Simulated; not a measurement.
**Ti2GeC: from the listed structure to its properties, part 1 of 2**

This session takes Ti2GeC and sets out to relax cell and atoms.

Program: an electronic-structure code. Level of theory: DFT r2SCAN, scalar-relativistic, plane waves, PAW. These are calculated values, not measurements.

**Experimental background.**

A printed reference work, data compilation reports, for a ceramic of Ti2GeC: lattice constant a 3.078 Å; lattice constant c 12.934 Å.

The results are compared with them further down.

## 1. Starting point

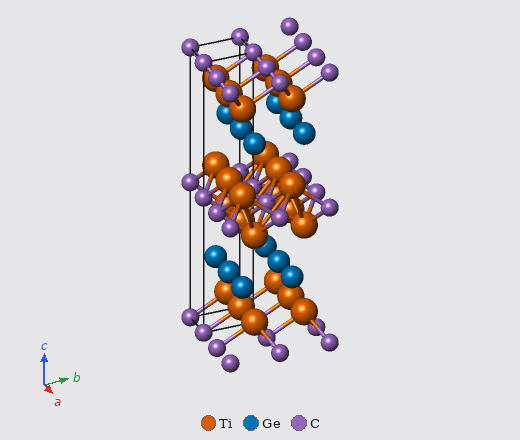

Start, viewed slightly off an axis; titanium orange, germanium blue, carbon purple. 3×2×1 cells are drawn. Atoms on the faces are drawn again on the opposite ones.

As a file:

```xyz
8
Lattice="3.0873 0.0000 0.0000 -1.5436 2.6737 0.0000 0.0000 0.0000 12.9156" Properties=species:S:1:pos:R:3 pbc="T T T"
Ti    1.5436    0.8912    7.6117
Ti    0.0000    1.7824    5.3039
Ti    0.0000    1.7824    1.1539
Ti    1.5436    0.8912   11.7617
Ge    1.5436    0.8912    3.2289
Ge    0.0000    1.7824    9.6867
C     0.0000    0.0000    6.4578
C     0.0000    0.0000    0.0000
```

Source of the structure: the Materials Project (structure only).

## 2. Quick check of gap, pressure and forces

Contents of input.yaml:

```yaml
crystal:
  lattice:
    - [3.0872933698, 0.0, 0.0]
    - [-1.5436466849, 2.6736744872, 0.0]
    - [0.0, 0.0, 12.91561085]
  atoms:
    - { symbol: Ti, position: [0.66666667, 0.33333333, 0.58934092] }
    - { symbol: Ti, position: [0.33333333, 0.66666667, 0.41065908] }
    - { symbol: Ti, position: [0.33333333, 0.66666667, 0.08934092] }
    - { symbol: Ti, position: [0.66666667, 0.33333333, 0.91065908] }
    - { symbol: Ge, position: [0.66666667, 0.33333333, 0.25] }
    - { symbol: Ge, position: [0.33333333, 0.66666667, 0.75] }
    - { symbol: C, position: [0.0, 0.0, 0.5] }
    - { symbol: C, position: [0.0, 0.0, 0.0] }
basis:
  ecutwfc: 500
kpoints:
  mp_grid: { grid: [6, 6, 2] }
hamiltonian:
  xc: r2scan
scf:
  occupations: { method: gaussian, width: 0.1 }
output:
  forces: true
  stress: true
  eigenvalues: true
```

Run with:

```
$ dft run input.yaml --threads 4 --pin off --max-ram 10240MiB --backend cpu --events-out ev --progress --plain --runs-dir out
```

Standard output:

```text
[... 40 lines left out ...]
SCF 1 converged in 8 iterations: F = -19133.711286 eV  dr2 = 7.87e-8
SCF converged after 8 iterations
Free energy (F): -19133.711286 eV
Harris-Foulkes:  -19133.711286 eV  (|F-HF|=3.67e-9)
Internal energy: -19133.682148 eV  (E = F + TS)
E sigma→0 (E₀):  -19133.696717 eV
Entropy (-TS):   -0.029139 eV (-3.642 meV/atom)
Fermi energy:    14.199048 eV
--- Per-component energies (eV) ---
  E_band       = -763.251506
  E_kinetic    = 1498.708688
  E_local      = -7254.025676  (includes V_loc(G=0)·N_el)
  E_nonlocal   = 914.925354
  E_hartree    = 3105.935850
  E_xc         = -612.073545
  E_vxc        = -808.274531  (∫ρ·V_xc dr)
  E_paw        = -8492.529311  (= ΣΔE_a)
  E_vpaw       = -1377.790296  (= ΣTr[D̂ρ^β])
  E_aug_tail   = 0.000407  (compensation charges beyond the density's cutoff)
  E_vtau       = 51.343453  (kinetic-family band-sum trace: ∫τ·v_τ [+ j·A + Jᵃ·Aᵃ] dr)
  E_ewald      = -8291.389007
  E_core_change = -3.234908  (= ΣΔE_core)
  E_smearing   = -0.029139  (= −TS)
  E_closure    = -0.000000  (closes the sum)
  Σ components = -19133.711286   (vs F -19133.711286, Δ=0.00e0)
--- Forces (eV/Å), atoms counted from 1 ---
  atom   1  Ti     0.00000000    -0.00000000    -0.00740523
  atom   2  Ti    -0.00000000    -0.00000000     0.00740523
  atom   3  Ti     0.00000000    -0.00000000    -0.00740523
  atom   4  Ti    -0.00000000    -0.00000000     0.00740523
  atom   5  Ge    -0.00000000     0.00000000    -0.00000000
  atom   6  Ge     0.00000000    -0.00000000     0.00000000
  atom   7  C     -0.00000000    -0.00000000     0.00000000
  atom   8  C     -0.00000000     0.00000000     0.00000000
  max |Σ_I F_I| component: 7.40e-17 eV/Å
--- Stress (GPa, compression-positive) ---
        0.411576       0.000000       0.000000
       -0.000000       0.411576      -0.000000
        0.000000      -0.000000      -1.453137
  P = ⅓ Tr σ = -0.2100 GPa (-2.100 kbar)
--- Band table (eV; the first three rows and the last of 14) ---
  k-point 0: bands = ["-45.1170", "-45.1167", "-45.0504", "-45.0501", "-20.5799", "-20.5703", "-20.2124", "-20.2022", "-20.1385", "-20.1385", "-20.1383", "-20.1383", "-20.0924", "-20.0924", "-20.0922", "-20.0922", "-10.9390", "-10.9390", "-10.9389", "-10.9389", "-10.8095", "-10.8094", "-10.8055", "-10.8055", "-10.8055", "-10.8055", "1.3018", "1.8903", "2.3126", "3.2421", "7.7963", "9.1857", "10.5166", "11.3804", "11.3804", "11.4205", "11.4205", "12.1810", "14.2763", "14.7701", "14.7951", "14.7951", "14.8598", "14.8598", "15.4524", "15.4524", "15.7087", "15.7087", "16.5276", "16.5276", "16.6259"]
  k-point 1: bands = ["-45.1168", "-45.1168", "-45.0503", "-45.0503", "-20.5752", "-20.5752", "-20.2073", "-20.2073", "-20.1384", "-20.1384", "-20.1384", "-20.1384", "-20.0923", "-20.0923", "-20.0923", "-20.0923", "-10.9390", "-10.9390", "-10.9390", "-10.9390", "-10.8095", "-10.8095", "-10.8055", "-10.8055", "-10.8055", "-10.8055", "1.4991", "1.4991", "2.8622", "2.8622", "8.3561", "8.3561", "11.4002", "11.4002", "11.4002", "11.4002", "11.4495", "11.4495", "14.5685", "14.5685", "14.8281", "14.8281", "14.8281", "14.8281", "15.5719", "15.5719", "15.5719", "15.5719", "16.5794", "16.5794", "16.5794"]
  k-point 2: bands = ["-45.1020", "-45.1017", "-45.0432", "-45.0429", "-20.5537", "-20.5460", "-20.2716", "-20.2662", "-20.1802", "-20.1766", "-20.1692", "-20.1691", "-20.1617", "-20.1598", "-20.1012", "-20.1011", "-10.9423", "-10.9422", "-10.9205", "-10.9205", "-10.8150", "-10.8148", "-10.8078", "-10.8078", "-10.7980", "-10.7979", "1.8249", "2.2449", "2.8773", "3.5298", "8.4253", "9.6720", "9.8944", "10.7660", "11.4417", "11.4716", "11.6329", "12.1609", "13.8096", "14.0923", "14.0942", "14.4537", "14.9833", "15.0055", "15.1877", "15.3668", "15.5963", "15.7188", "16.5370", "16.5395", "16.7729"]
  k-point 13: bands = ["-45.0335", "-45.0335", "-45.0333", "-45.0333", "-20.4470", "-20.4470", "-20.4462", "-20.4462", "-20.4451", "-20.4451", "-20.2916", "-20.2916", "-20.2165", "-20.2165", "-20.2147", "-20.2147", "-10.9061", "-10.9061", "-10.9027", "-10.9027", "-10.8329", "-10.8329", "-10.8295", "-10.8295", "-10.7608", "-10.7608", "3.4762", "3.4762", "7.0173", "7.0173", "9.6559", "9.6559", "9.9323", "9.9323", "10.2779", "10.2779", "11.1423", "11.1423", "11.3658", "11.3658", "11.8544", "11.8544", "14.2909", "14.2909", "15.3088", "15.3088", "16.4717", "16.4717", "16.5263", "16.5263", "16.9658"]
```

It took 8.2 s on 4 threads of Intel Xeon at 2.50GHz (Skylake/Cascade Lake), shared host; peak memory 0.74 GiB.

Read-out: pressure -0.2 GPa, largest force 0.01 eV/Å, gap on this mesh none (metal). The gap decides the next run's mesh: 15×15×4 points.

(Continued in part 2 of 2.)
